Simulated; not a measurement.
# Ga2O3: symmetry broken, then relaxed

This session takes Ga2O3 and sets out to disturb the structure and relax it again.

Method: DFT LDA, scalar-relativistic, plane waves, PAW.

2 further runs of the same task are left out: 2 set aside as unsound or not needed.

**Measured values to compare with.**

In corundum-type α-Ga₂O₃ each Ga atom is bonded to six O atoms, in octahedra that share faces along the threefold c axis, so the optical response is uniaxial and differs for fields along and across c.

The difference is small below the gap. Room-temperature ellipsometry on a relaxed 51.8 nm film on m-plane sapphire, extrapolated to zero photon energy, gives ε∞ = 3.86 across c and 3.76 along it [2]. These are electronic constants, without the lattice contribution. The same film is uniaxial negative, with a birefringence of about 0.02 [2]. Relaxed films about 30 nm thick on c-plane sapphire have refractive indices of 1.95 to 2 at 632.8 nm, from a Cauchy model [5].

At the absorption edge both polarisations begin to absorb at about the same photon energy, although the fitted band-to-band transitions differ. A critical-point model of the 51.8 nm film puts the lowest direct transition at 5.46 ± 0.06 eV across c and 5.62 ± 0.02 eV along c, with a second transition across c at 6.041 ± 0.005 eV [2]. Earlier ellipsometry on an r-plane film, quoted in the same paper, has the opposite order, 5.62 eV across and 5.58 eV along c [2]. The treatment of excitons may explain the change of order: the earlier analysis found an exciton binding energy of 38 meV for both directions [2], whereas the newer one finds 7 meV across c and 178 meV along c, the latter at a saddle point [2]. The 7 meV is well below the uncertainty of the transition energy itself.

Tauc plots give a direct gap of about 5.4 eV for a relaxed film on m-plane sapphire [3]. For a 163 nm film on c-plane sapphire they give an excitonic edge at 5.3 eV and a band-to-band edge at 5.6 eV [1]. Photoresponse peaks of a detector made on the latter film imply an exciton binding energy of 114 meV [1], but its two Tauc edges lie 0.3 eV apart, so this binding energy is only indicative.

All these gaps are direct; calculations make the fundamental gap slightly indirect. Zero-point and thermal vibrations lower the measured transitions relative to a static lattice, and excitons lower the absorption onset further.

The conduction band is nearly isotropic: infrared ellipsometry on m-plane films, quoted from earlier work, gives electron masses of 0.297 ± 0.010 mₑ across c and 0.316 ± 0.007 mₑ along c [2].

Raman lines of the 163 nm film lie at 216 cm⁻¹ (A1g, opposed Ga motion along c) and 430 cm⁻¹ (Eg, O motion across c) [1]; both are weak, and the second may overlap a line of the sapphire substrate.

The dense corundum packing is favoured by pressure. Mn⁴⁺-doped β-Ga₂O₃ powder converts to the α form at 19 GPa or above [4]. This is a threshold on compression; the equilibrium pressure of this sluggish transformation is lower.

Sources

[1] "Optical properties of mist CVD grown $\alpha$-Ga$_2$O$_3$" (2019, arXiv:1907.13072)
[2] "Anisotropic dielectric functions, band-to-band transitions, and critical points in {\alpha}-Ga2O3" (2021, arXiv:2101.06595)
[3] "Crystal orientation dictated epitaxy of ultrawide bandgap 5.4-8.6 eV $\alpha$-(AlGa)$_2$O$_3$ on m-plane sapphire" (2020, arXiv:2007.03415)
[4] "Chemical Tuning, Pressure, and Temperature Behavior of Mn4+ Photoluminescence in Ga2O3–Al2O3 Alloys" (2022, doi:10.1021/acs.inorgchem.2c02807)
[5] "Low temperature growth and optical properties of {\alpha}-Ga2O3 deposited on sapphire by plasma enhanced atomic layer deposition" (2019, arXiv:1908.06914)

Compared below:

A printed reference work, monograph reports, for a bulk crystal of Ga2O3: lattice constant a 4.982 Å; lattice constant c 13.433 Å.

How close the calculation comes is told below.

### 1 The system as given

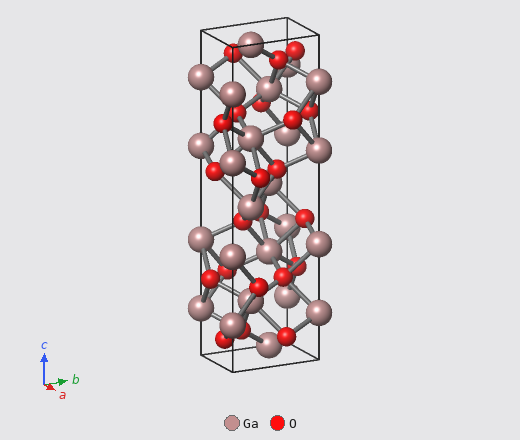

Start, viewed slightly off an axis; gallium pink, oxygen red. The cell drawn here is the conventional one.

As a file:

```
CELL_PARAMETERS angstrom
2.47499 1.42894 4.43533
-2.47499 1.42894 4.43533
0.00000 -2.85787 4.43533
ATOMIC_POSITIONS crystal
Ga 0.35576 0.35576 0.35576
Ga 0.14424 0.14424 0.14424
Ga 0.64424 0.64424 0.64424
Ga 0.85576 0.85576 0.85576
O 0.55279 0.94721 0.25000
O 0.25000 0.55279 0.94721
O 0.94721 0.25000 0.55279
O 0.44721 0.05279 0.75000
O 0.75000 0.44721 0.05279
O 0.05279 0.75000 0.44721
```

This cell was relaxed beforehand with the same method: volume 9.41 Å³/atom, gap on the mesh 3.04 eV.

### 2 The reference cell

The reference gives a free energy of -18163.8960 eV, pressure -0.01 GPa, largest force 0.000 eV/Å and gap on the mesh 3.04 eV. It was computed beforehand with the settings of the runs below.

### 3 The disturbance

All O atoms moved 0.2 Å in one direction. Displacements in the unstrained cell, with the mean shift removed:

```
atom  ux (Å)  uy (Å)  uz (Å)
 Ga1  -0.095  -0.016  -0.071
 Ga2  -0.095  -0.016  -0.071
 Ga3  -0.095  -0.016  -0.071
 Ga4  -0.095  -0.016  -0.071
  O5   0.064   0.011   0.047
  O6   0.064   0.011   0.047
  O7   0.064   0.011   0.047
  O8   0.064   0.011   0.047
  O9   0.064   0.011   0.047
 O10   0.064   0.011   0.047
```

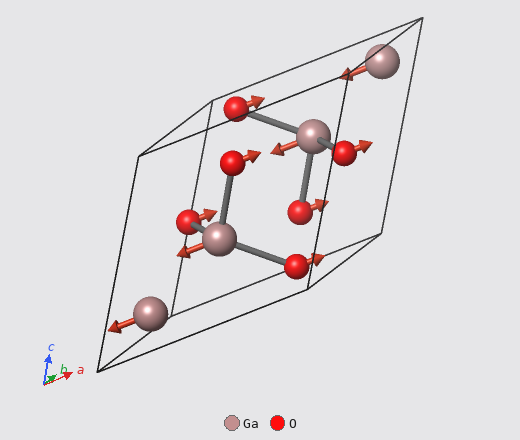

The displacements as arrows, enlarged. Each atom of the cell is drawn once.

### 4 The disturbed cell, one point

The input, input.yaml:

```yaml
crystal:
  lattice:
    - [2.4749880361, 1.4289350089, 4.4353298806]
    - [-2.4749880361, 1.4289350089, 4.4353298806]
    - [0.0, -2.8578700178, 4.4353298806]
  atoms:
    - { symbol: Ga, position: [0.3292577302, 0.3677905327, 0.3542303052] }
    - { symbol: Ga, position: [0.117735618, 0.1562684205, 0.142708193] }
    - { symbol: Ga, position: [0.617735618, 0.6562684205, 0.642708193] }
    - { symbol: Ga, position: [0.8292577302, 0.8677905327, 0.8542303052] }
    - { symbol: O, position: [0.5704589397, 0.9391902931, 0.2510205006] }
    - { symbol: O, position: [0.2676688839, 0.5447704047, 0.9482304448] }
    - { symbol: O, position: [0.9648788281, 0.2419803489, 0.5538105564] }
    - { symbol: O, position: [0.4648788281, 0.0447704047, 0.7510205006] }
    - { symbol: O, position: [0.7676688839, 0.4391902931, 0.0538105564] }
    - { symbol: O, position: [0.0704589397, 0.7419803489, 0.4482304448] }
basis:
  ecutwfc: 420
kpoints:
  mp_grid: { grid: [6, 6, 6] }
hamiltonian:
  xc: lda
scf:
  occupations: { method: gaussian, width: 0.05 }
output:
  forces: true
  stress: true
  eigenvalues: true
  write_density: true
  write_potential: true
  elf: true
  volumetric_format: npy
```

The run is started by

```bash
dft run input.yaml --threads 2 --pin off --max-ram 5120MiB --backend cpu --events-out ev --progress --plain --runs-dir out
```

Log (excerpt; [...] marks lines left out):

```text
Warning: RAYON_NUM_THREADS=2 ignored (pool sized by the plan → 2); use --threads N
[...]
Pseudopotentials: kind: paw
Pseudopotential: Ga, paw, valence charge 13, recommended cutoff 420 eV (normal), Ga.paw
Pseudopotential: O, paw, valence charge 6, recommended cutoff 420 eV (normal), O.paw
Functional definition: SPW92
[...]
Crystal: 10 atoms, lattice volume = 94.116 Å³
Basis set: ecut = 420 eV, 1839 PW (Γ)
Bands: 54, of which v1, the nominal top of the filled ones, is band 44 counted from 1 (43 counted from 0)
Symmetry: 1 space group operations
Space group: P1 (ITA 1), of the structure as read, at distance tolerance 4.5e-5 Å
k-points: 112 of 216 (time reversal used)
[...]
E sigma→0 (E₀):  -18163.082966 eV
Fermi energy:    10.761426 eV
[...]
--- Forces (eV/Å), atoms counted from 1 ---
  atom   1  Ga     1.74520246     0.48205837     0.74329704
  atom   2  Ga     2.96908224    -0.14350529     1.11282761
  atom   3  Ga     1.65007769     0.64558096     0.89572003
  atom   4  Ga     1.60461342     0.20331217     0.96387862
  atom   5  O     -0.74461409     0.45067508    -0.23463591
  atom   6  O     -1.15509595    -0.96270569    -1.08206630
  atom   7  O     -0.84473949    -0.51996320    -0.47444892
  atom   8  O     -1.39999835    -0.03529953    -0.87440037
[...]
--- Stress (GPa, compression-positive) ---
        7.488064      -0.442307       4.553272
       -0.442307       4.174297       0.222886
        4.553272       0.222886       4.797353
  P = ⅓ Tr σ = 5.4866 GPa (54.866 kbar)
--- Band table (eV; the first three rows and the last of 112) ---
[...]
```

It took 26 s on 2 threads of Intel Xeon Platinum 8488C (Sapphire Rapids), shared host; peak memory 0.71 GiB.

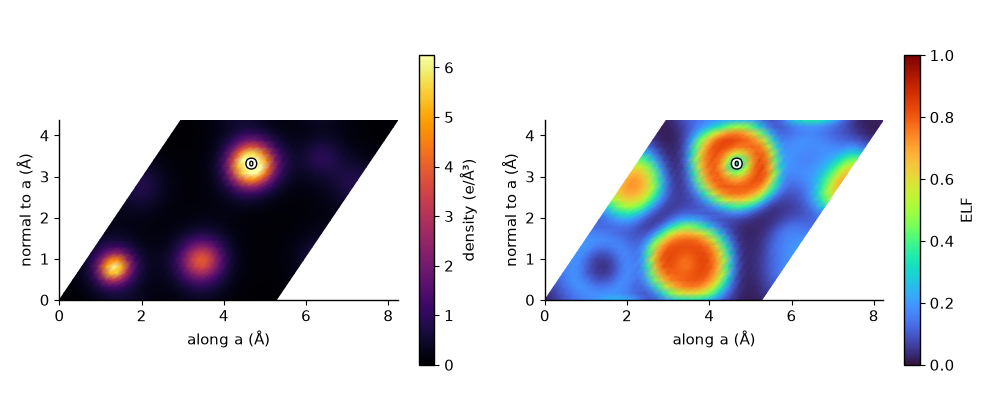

Density (left) and ELF (right) in a lattice plane of the grid's cell (edges 5.28 and 5.28 Å, at 0.045 of the third edge), which holds O. Only atoms in the plane are labelled; the density scale stops at 6.25 e/Å³. Both are smooth fields of the valence electrons: close to the nuclei they are not physical.

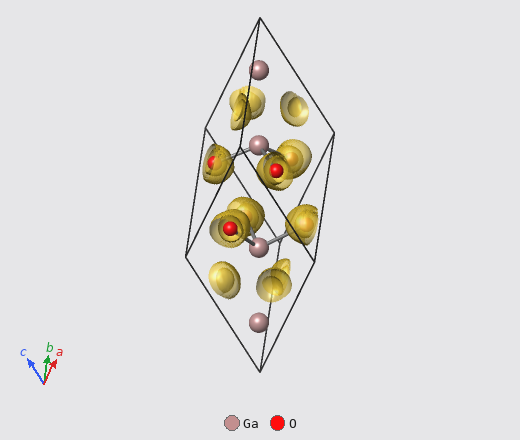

Surface of ELF = 0.78, drawn in one cell.

Outside the cores ELF peaks at 0.85 in the shell around O, 0.6 Å from O; 0.84 on the O–Ga line, 0.7 Å from O.

[end of part 1 of 4]
